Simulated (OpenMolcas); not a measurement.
# Br2 (bromine) at revTPSS/ANO-R1 (DKH1)

What is the energy change on altering one bond length of Br2 (bromine) at revTPSS/ANO-R1 (DKH1)? 

The results are computed with OpenMolcas 26.06.

**Experimental background.**

Measured properties of the free Br₂ molecule

All values concern gaseous Br₂, and all except those from [15] are compiled in reference works. The equilibrium bond length of the ground state, from molecular spectroscopy, is 228.10 pm [2]. The rotational constants are Bₑ = 0.082107 cm⁻¹ and B₀ = 0.081948 cm⁻¹ [6]. For ⁷⁹Br₂ the harmonic wavenumber ωₑ is 325.321 cm⁻¹ from molecular spectroscopy [2] and 325.26 ± 0.1 cm⁻¹ from resonance Raman scattering of the gas [7]. Another compiled harmonic value is 323.2 cm⁻¹ [8]. The isotopologue matters at this level, since ωₑ of ⁷⁹Br⁸¹Br lies about 2 cm⁻¹ below that of ⁷⁹Br₂.

The spectroscopic dissociation energy D₀ is 1.9707 eV [2]. Spin-orbit coupling stabilises the separated atoms more than the molecule and lowers this energy by roughly 0.3 eV, which is decisive for a calculation that omits it; zero-point motion takes off a further 0.02 eV. At 298 K the bond dissociation energy is given as 46.1 kcal/mol [1] and 193 kJ/mol [3], which agree after conversion.

The formation enthalpy of the gas is 30.91 kJ/mol at 298 K, relative to liquid bromine [4], and 10.922 ± 0.03 kcal/mol at 0 K [5], where the stable element is solid. Both therefore include the cohesion of a condensed phase.

The first ionisation potential is 10.52 eV [12], and the average dipole polarizability is 7.02 × 10⁻²⁴ cm³ [11].

Two Rydberg states were reached from the ground state by (2+1) REMPI in a supersonic jet in helium, at a rotational temperature of about 25 K. The v = 1 level of [²Π₁/₂]c 5d; 0g⁺ was excited at a two-photon energy of about 81405 cm⁻¹ [15]. For the v = 2 level of [²Π₃/₂]c 6d; 0g⁺ the one-photon energy was 40666.5 cm⁻¹ [15], and the transition takes two such photons. These are energies of single vibronic levels, not vertical excitation energies.

Two other bond lengths are 2.284 Å [10] and an average length of 2.286 Å [9]; the equilibrium length above is the one to compare with a calculated energy minimum.

The electron affinity is less certain. It is given as 2.6 eV [14] and 2.53 eV [13], the latter an older value that later measurements place slightly lower.

An absorption maximum of 483 nm is given for ⁷⁹Br₂ [7]. It belongs to the ³Π(0u⁺) component and is not the maximum of the visible band as a whole, which lies near 415 nm.

Sources

[1] a printed reference work, on bond dissociation energies of gaseous molecules
[2] a printed reference work, on vibration-rotation spectra and constants of diatomic molecules
[3] a printed reference work, on chemical bond energies of small molecules
[4] a printed reference work, on standard thermodynamic data and third law
[5] a printed reference work, on enthalpies of formation of small gas molecules
[6] a printed reference work, on rotational constants and moments of inertia of molecules
[7] a printed reference work, on resonance Raman spectroscopy of diatomic species
[8] a printed reference work, on vibrational spectra and constants of diatomic molecules
[9] a printed reference work, on bond lengths and bond energies of small molecules
[10] a printed reference work, on preparation and properties of halogen fluorides
[11] a printed reference work, on average electric dipole polarizabilities of molecules
[12] a printed reference work, on ionic radii, ionisation potentials and electron affinities
[13] a printed reference work, on electron affinities and ionization energies of molecules
[14] a printed reference work, on molecular dipole moments, polarizabilities and electron affinities
[15] "Predissociation Dynamics of Br2 in the [2Π1/2]c5d; 0g+ and [2Π3/2]c6d; 0g+ Rydberg States by Velocity Map Imaging Study" (2022, doi:10.1021/acsomega.2c02921)

The runs below aren't set against these values.

## Step 1: The structure to begin with

Br2 has 2 atoms, charge 0, and is taken as a singlet. As SMILES, `BrBr`. Geometry: relaxed at PBE0-D4/def2-TZVP.

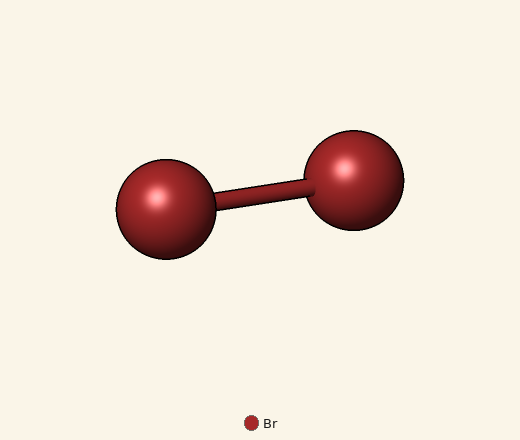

Viewed from a chosen angle; bromine red.

## Step 2: The energy at revTPSS/ANO-R1 (DKH1)

Contents of job.input:

```
* Br2 Kohn-Sham DFT
&GATEWAY
Coord
2
bohr
Br     1.83866572    -0.61489798     0.94206627
Br    -1.83866572     0.61489798    -0.94206627
Basis
ANO-R1
Group
NoSym
&SEWARD
Relativistic
R01O00
Expert
&SCF
KSDFT
2
1.0 MGGA_X_REVTPSS
1.0 MGGA_C_REVTPSS
PrOrbitals
0
```

Launch:

```console
$ export MOLCAS_MEM=1860
$ pymolcas job.input > job.log
```

What it wrote:

```text
--- Start Module: gateway ---
[...]
--- Stop Module: gateway /rc=_RC_ALL_IS_WELL_ ---
--- Start Module: seward ---
[...]
 ###    WARNING:  EXPERT option is ON!                                       ###
 ###############################################################################
               SEWARD will generate:
[...]
      Basis functions           78
--- Stop Module: seward /rc=_RC_ALL_IS_WELL_ ---
[...]
--- Start Module: scf ---
[...]
       Convergence after  11 Iterations
[...]
::    Total KS-DFT energy                           -5225.1570078912
[...]
      Total spin, S                                     0.0000000000
[...]
      Total electronic charge=   70.000000
      Total            charge=   -0.000000
[...]
      Dipole Moment (debye):
      Origin of the operator (angstrom)=   -0.0000   -0.0000    0.0000
                   X=  1.9950E-09               Y= -6.4843E-10               Z=  1.0040E-09           Total=  2.3256E-09
      Quadrupole Moment (debye*angstrom):
[...]
--- Stop Module: scf /rc=_RC_ALL_IS_WELL_ ---
[...]
```

Wall time 12 s (1 thread of Arm Neoverse V2, shared host); peak memory 0.46 GiB.

## Step 3: The distorted shape

Contents of job.inp:

```
* Br2 Kohn-Sham DFT
&GATEWAY
COORD
2
bohr
Br     2.20633651    -0.73785679     1.13044740
Br    -1.83866572     0.61489798    -0.94206627
BASIS
ANO-R1
GROUP
NoSym
&SEWARD
RELATIVISTIC
R01O00
EXPERT
&SCF
KSDFT
2
1.0 MGGA_X_REVTPSS
1.0 MGGA_C_REVTPSS
PRORBITALS
0
```

Launch:

```console
$ export MOLCAS_MEM=1860
$ pymolcas job.inp > job.log
```

What it wrote:

```text
--- Start Module: gateway ---
[...]
--- Stop Module: gateway /rc=_RC_ALL_IS_WELL_ ---
--- Start Module: seward ---
[...]
 ###    WARNING:  EXPERT option is ON!                                       ###
 ###############################################################################
               SEWARD will generate:
[...]
      Basis functions           78
--- Stop Module: seward /rc=_RC_ALL_IS_WELL_ ---
[...]
--- Start Module: scf ---
[...]
       Convergence after  10 Iterations
[...]
::    Total KS-DFT energy                           -5225.1501073320
[...]
      Total spin, S                                     0.0000000000
[...]
      Total electronic charge=   70.000000
      Total            charge=   -0.000000
[...]
      Dipole Moment (debye):
      Origin of the operator (angstrom)=    0.0973   -0.0325    0.0498
                   X=  3.3828E-08               Y= -1.1343E-08               Z=  1.7378E-08           Total=  3.9686E-08
      Quadrupole Moment (debye*angstrom):
[...]
--- Stop Module: scf /rc=_RC_ALL_IS_WELL_ ---
[...]
```

Wall time 11 s (1 thread of Arm Neoverse V2, shared host); peak memory 0.45 GiB.

## Step 4: Results

Level: revTPSS/ANO-R1 (DKH1).

```
                                                           quantity           value
                                          first shape: total energy  -5225.15701 Eh
                                         first shape: dipole moment          0.00 D
                                           first shape: HOMO energy        -6.70 eV
                                           first shape: LUMO energy        -4.22 eV
                                         first shape: HOMO–LUMO gap         2.49 eV
                                      distorted shape: total energy  -5225.15011 Eh
                                     distorted shape: dipole moment          0.00 D
                                       distorted shape: HOMO energy        -7.03 eV
                                       distorted shape: LUMO energy        -5.45 eV
                                     distorted shape: HOMO–LUMO gap         1.58 eV
energy change with the Br1–Br2 bond stretched from 2.281 to 2.509 Å        0.188 eV
```

In words: With the Br1–Br2 bond stretched from 2.281 to 2.509 Å the energy rises by 0.19 eV (18.1 kJ/mol). The first shape isn't relaxed at this level, so the change isn't measured from a minimum.
